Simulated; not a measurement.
# CN (SMILES [C]#N): a chain of runs

We compute a series of 8 runs (U-rPW86-PBE-D3(BJ)-ATM/pcseg-0, U-rPW86-PBE-D3(BJ)-ATM/pcseg-1, U-rPW86-PBE-D3(BJ)-ATM/pcseg-2, U-rPW86-PBE-D3(BJ)-ATM/pcseg-3) of CN. 

The results are computed with an electronic-structure code.

2 further runs of the same task are left out: 2 for a known fault of the program.

**What is known from experiment.**

**Q: What is the bond length?**
A: Reference works give 1.1718 Å for the gas-phase molecule in its ²Σ ground state [1, 2]. This is the equilibrium separation, derived from molecular spectroscopy [1].

**Q: Where does the C–N stretch lie?**
A: The compiled harmonic wavenumber of gaseous ¹²C¹⁴N is 2068.705 cm⁻¹ [1], the value to set beside a harmonic calculation. Anharmonicity lowers the observed fundamental by roughly 26 cm⁻¹. A gas-phase fundamental of 2046.16 cm⁻¹, quoted from earlier work [4], lies only 22.5 cm⁻¹ below the harmonic value and so appears about 4 cm⁻¹ too high. In solid argon, infrared spectra place the band at 2044.4 cm⁻¹ [3, 4], and that of ¹³CN at 2002.2 cm⁻¹ [4]. These are fundamentals of the trapped radical, which the matrix may shift slightly from the gas.

**Q: What is known of electronic excitation, ionisation and electron attachment?**
A: Laser-induced fluorescence in acetonitrile or methane/nitrogen plasmas excites the B ²Σ⁺ ← X ²Σ⁺ transition at 387 nm [7]; this is a pump wavelength, not a measured absorption maximum. The compiled first ionisation energy is 14 eV [11], a rounded value. For the electron affinity, reference works give 3.82 eV [5] and 3.862 eV [6]; the second agrees with the accepted value, while the first is older and slightly low.

**Q: How strong is the bond, and what is the enthalpy of formation?**
A: The compiled dissociation energy D₀ is 755.6 kJ/mol [10], roughly 10 kJ/mol above the value now accepted. Compiled enthalpies of formation of the gas are 423 ± 4 kJ/mol [8] and, at 0 K, 456 ± 12 kJ/mol [9]. Both are old values, lying on either side of the roughly 440 kJ/mol now accepted, and the difference between them is far too large to come from temperature. None of these three energies is suited to a fine test.

Sources

[1] a printed reference work, on spectroscopic constants of diatomic molecules
[2] a printed reference work, on bond properties of heteronuclear diatomic molecules
[3] "Cyanides, Isocyanides, and Hydrides of Zn, Cd and Hg from Metal Atom and HCN Reactions: Matrix Infrared Spectra and Electronic Structure Calculations" (2021, doi:10.1002/cphc.202100011)
[4] "(Noble Gas) n ‐NC+ Molecular Ions in Noble Gas Matrices: Matrix Infrared Spectra and Electronic Structure Calculations" (2021, doi:10.1002/chem.202103142)
[5] a printed reference work, on molecular dipole moments, polarizabilities and electron affinities
[6] a printed reference work, on electron affinities and ionization of atoms and molecules
[7] a printed reference work, on laser-induced fluorescence detection of plasma species
[8] a printed reference work, on thermochemical and electrochemical data tables
[9] a printed reference work, on standard thermodynamic properties of substances
[10] a printed reference work, on spatial-energy parameters and molecular dissociation energies
[11] a printed reference work, on molecular orbital description of homonuclear diatomic molecules

The runs below aren't set against these values.

### Step 1. Starting point

CN: 2 atoms, total charge 0, spin state doublet. SMILES: `[C]#N`. The shape is that of a PBE0-D4/def2-TZVP optimisation.

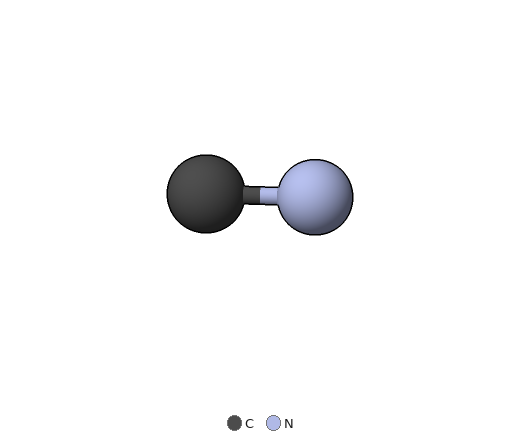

Viewed from a chosen angle; carbon dark grey, nitrogen light blue.

### Step 2. Energy and forces at U-rPW86-PBE-D3(BJ)-ATM/pcseg-0 (run 1)

The input, molecule.yaml:

```yaml
crystal:
  periodic: [false, false, false]
  atoms:
    - symbol: C
      position_ang: [0.495600, -0.160400, 0.255200]
    - symbol: "N"
      position_ang: [-0.495600, 0.160400, -0.255200]
basis:
  gaussian: {orbitals: pcseg-0.json}
magnetization: {spin_polarized: true, initial_magnetization: 1}
hamiltonian: {xc: {name: rPW86-PBE}, dispersion: d3bjatm}
output: {forces: true, orbitals: {seedname: orbitals}}
```

The basis set pcseg-0 is read from a file made from the Basis Set Exchange's data (not shown).

Started as:

```bash
$ dft run molecule.yaml --threads 1 --pin off --max-ram 2610MiB --events-out events.jsonl --progress --plain --runs-dir runs
```

What it wrote:

```text
Warning: RAYON_NUM_THREADS=1 ignored (pool sized by the plan → 1); use --threads N
Functional definition: rPW86-PBE
  name "rPW86-PBE"
  exchange = rpw86_x
  correlation = pbe_c
221 factors; integrals over basis functions are off by at most 4.4e-4 eV
mean field evaluation 1: about -2518.7620 eV, gradient 2.9e1 eV
mean field evaluation 2: about -2478.7280 eV, gradient 8.9e1 eV
mean field evaluation 4: about -2521.9302 eV, gradient 4.8e0 eV
mean field evaluation 8: about -2522.0194 eV, gradient 2.5e-2 eV
mean field -2522.01945168 eV, -92.6825053632 hartree, gradient 5.5e-5 eV, S^2 0.753821; 0 other end points of the search recorded, 0 dependent functions left out
the calculation of the forces begins
reference -2522.01949127 eV, -92.6825068181 hartree; 7, 6 occupied and 11, 12 virtual orbitals, 221 factors
Total energy: -2522.03386006 eV, -92.6830348613 hartree
Atom 0 at     0.495600    -0.160400     0.255200 Å, force     2.958659    -0.957564     1.523507 eV/Å
Atom 1 at    -0.495600     0.160400    -0.255200 Å, force    -2.958659     0.957564    -1.523507 eV/Å
Dipole moment:     0.199355    -0.064521     0.102654 e Å
```

Run time: 0.79 s. Hardware: 1 thread of Arm Neoverse V1, shared host.

### Step 3. The quartet: energy and gradient at U-rPW86-PBE-D3(BJ)-ATM/pcseg-0 (run 2)

The input, molecule.yaml:

```yaml
crystal:
  periodic: [false, false, false]
  atoms:
    - {symbol: C, position_ang: [0.495600, -0.160400, 0.255200]}
    - {symbol: "N", position_ang: [-0.495600, 0.160400, -0.255200]}
basis:
  gaussian: {orbitals: pcseg-0.json}
hamiltonian: {xc: {name: rPW86-PBE}, dispersion: d3bjatm}
output: {forces: true}
magnetization: {spin_polarized: true, initial_magnetization: 3}
```

The basis set pcseg-0 is read from a file made from the Basis Set Exchange's data (not shown).

Started as:

```bash
$ dft run molecule.yaml --threads 1 --pin off --max-ram 2610MiB --events-out events.jsonl --progress --plain --runs-dir runs
```

What it wrote, cut to the lines that bear on the results:

```text
Warning: RAYON_NUM_THREADS=1 ignored (pool sized by the plan → 1); use --threads N
[... 2 set-up lines as earlier in the session ...]
[...]
221 factors; integrals over basis functions are off by at most 4.4e-4 eV
[...]
mean field -2515.09710975 eV, -92.4281139894 hartree, gradient 2.3e-5 eV, S^2 3.752636; 9 other end points of the search recorded, 0 dependent functions left out
[...]
reference -2515.09715062 eV, -92.4281154911 hartree; 8, 5 occupied and 10, 13 virtual orbitals, 221 factors
Total energy: -2515.11151941 eV, -92.4286435344 hartree
Atom 0 at     0.495600    -0.160400     0.255200 Å, force    16.569162    -5.362578     8.531982 eV/Å
Atom 1 at    -0.495600     0.160400    -0.255200 Å, force   -16.569162     5.362578    -8.531982 eV/Å
Dipole moment:     0.169739    -0.054936     0.087404 e Å
```

It took 4.2 s on 1 thread of Arm Neoverse V1, shared host.

Runs 3 to 7 aren't shown in full; the table further down has their settings and results.

### Step 4. The quartet: energy and forces at U-rPW86-PBE-D3(BJ)-ATM/pcseg-3 (run 8)

The input, in.yaml:

```yaml
basis:
  gaussian:
    orbitals: pcseg-3.json
crystal:
  periodic: [false, false, false]
  atoms:
    - symbol: C
      position_ang: [0.495600, -0.160400, 0.255200]
    - symbol: "N"
      position_ang: [-0.495600, 0.160400, -0.255200]
magnetization:
  spin_polarized: true
  initial_magnetization: 3
hamiltonian:
  xc: {name: rPW86-PBE}
  dispersion: d3bjatm
output: {forces: true}
```

The basis set pcseg-3 is read from a file made from the Basis Set Exchange's data (not shown).

Started as:

```bash
$ dft run in.yaml --threads 1 --pin off --max-ram 2610MiB --events-out events.jsonl --progress --plain --runs-dir runs
```

What it wrote, cut to the lines that bear on the results:

```text
Warning: RAYON_NUM_THREADS=1 ignored (pool sized by the plan → 1); use --threads N
[... 2 set-up lines as earlier in the session ...]
[...]
393 factors; their error is unknown
[...]
mean field -2523.03044365 eV, -92.7196586328 hartree, gradient 5.0e-5 eV, S^2 3.756066; 8 other end points of the search recorded, 0 dependent functions left out
[...]
reference -2523.03053814 eV, -92.7196621053 hartree; 8, 5 occupied and 112, 115 virtual orbitals, 393 factors
Total energy: -2523.04490693 eV, -92.7201901485 hartree
Atom 0 at     0.495600    -0.160400     0.255200 Å, force    13.966720    -4.520302     7.191903 eV/Å
Atom 1 at    -0.495600     0.160400    -0.255200 Å, force   -13.966720     4.520302    -7.191903 eV/Å
Dipole moment:     0.149961    -0.048535     0.077220 e Å
```

It took 16 s on 1 thread of Arm Neoverse V1, shared host; peak memory 0.19 GiB.

### Step 5. The series

```
run                           level     partner  energy (Eh)  dipole moment (D)  dispersion energy (kJ/mol)   ⟨S²⟩  wall time
  1  U-rPW86-PBE-D3(BJ)-ATM/pcseg-0        base   -92.683035               1.12                       -1.39  0.754     0.79 s
  2  U-rPW86-PBE-D3(BJ)-ATM/pcseg-0  other spin   -92.428644               0.95                       -1.39  3.753      4.2 s
  3  U-rPW86-PBE-D3(BJ)-ATM/pcseg-1        base   -92.903823               1.12                       -1.39  0.754      1.8 s
  4  U-rPW86-PBE-D3(BJ)-ATM/pcseg-1  other spin   -92.659020               0.86                       -1.39  3.754      4.8 s
  5  U-rPW86-PBE-D3(BJ)-ATM/pcseg-2        base   -92.954007               1.17                       -1.39  0.755      3.3 s
  6  U-rPW86-PBE-D3(BJ)-ATM/pcseg-2  other spin   -92.712797               0.89                       -1.39  3.756      8.4 s
  7  U-rPW86-PBE-D3(BJ)-ATM/pcseg-3        base   -92.960749               1.16                       -1.39  0.755      6.9 s
  8  U-rPW86-PBE-D3(BJ)-ATM/pcseg-3  other spin   -92.720190               0.84                       -1.39  3.756       16 s
```

Convergence of the total energy of doublet CN with the basis set, against the last point:

```
basis set  from the last (mEh)  wall time
  pcseg-0             +277.714     0.79 s
  pcseg-1              +56.926      1.8 s
  pcseg-2               +6.742      3.3 s
  pcseg-3               +0.000      6.9 s
```

Convergence of the dipole moment of doublet CN with the basis set, against the last point:

```
basis set  from the last (D)  wall time
  pcseg-0            -0.0388     0.79 s
  pcseg-1            -0.0383      1.8 s
  pcseg-2            +0.0103      3.3 s
  pcseg-3            +0.0000      6.9 s
```

### Step 6. What came out

| quantity | value |
| --- | --- |
| quartet, run 8: total energy | -92.72019 Eh |
| quartet, run 8: dipole moment | 0.84 D |
| quartet, run 8: dispersion energy | -1.39 kJ/mol |
| quartet, run 8: ⟨S²⟩ | 3.756 |
| quartet, run 8: largest force on an atom | 16.347 eV/Å |
| vertical energy of the quartet above the doublet, U-rPW86-PBE-D3(BJ)-ATM/pcseg-0 | 6.922 eV |
| vertical energy of the quartet above the doublet, U-rPW86-PBE-D3(BJ)-ATM/pcseg-1 | 6.661 eV |
| vertical energy of the quartet above the doublet, U-rPW86-PBE-D3(BJ)-ATM/pcseg-2 | 6.564 eV |
| vertical energy of the quartet above the doublet, U-rPW86-PBE-D3(BJ)-ATM/pcseg-3 | 6.546 eV |

In words: For the total energy of doublet CN to stay within 10 mEh of the last point, pcseg-2 is the first point of the series from which all later ones do (3.3 s against 6.9 s). For the dipole moment of doublet CN to stay within 0.02 D of the last point, pcseg-2 is the first point of the series from which all later ones do (3.3 s against 6.9 s). Over runs 2, 4, 6, 8 the dipole moment (its size) runs from 0.84 D (U-rPW86-PBE-D3(BJ)-ATM/pcseg-3) to 0.95 D (U-rPW86-PBE-D3(BJ)-ATM/pcseg-0). All runs together took 46 s, the longest 16 s.
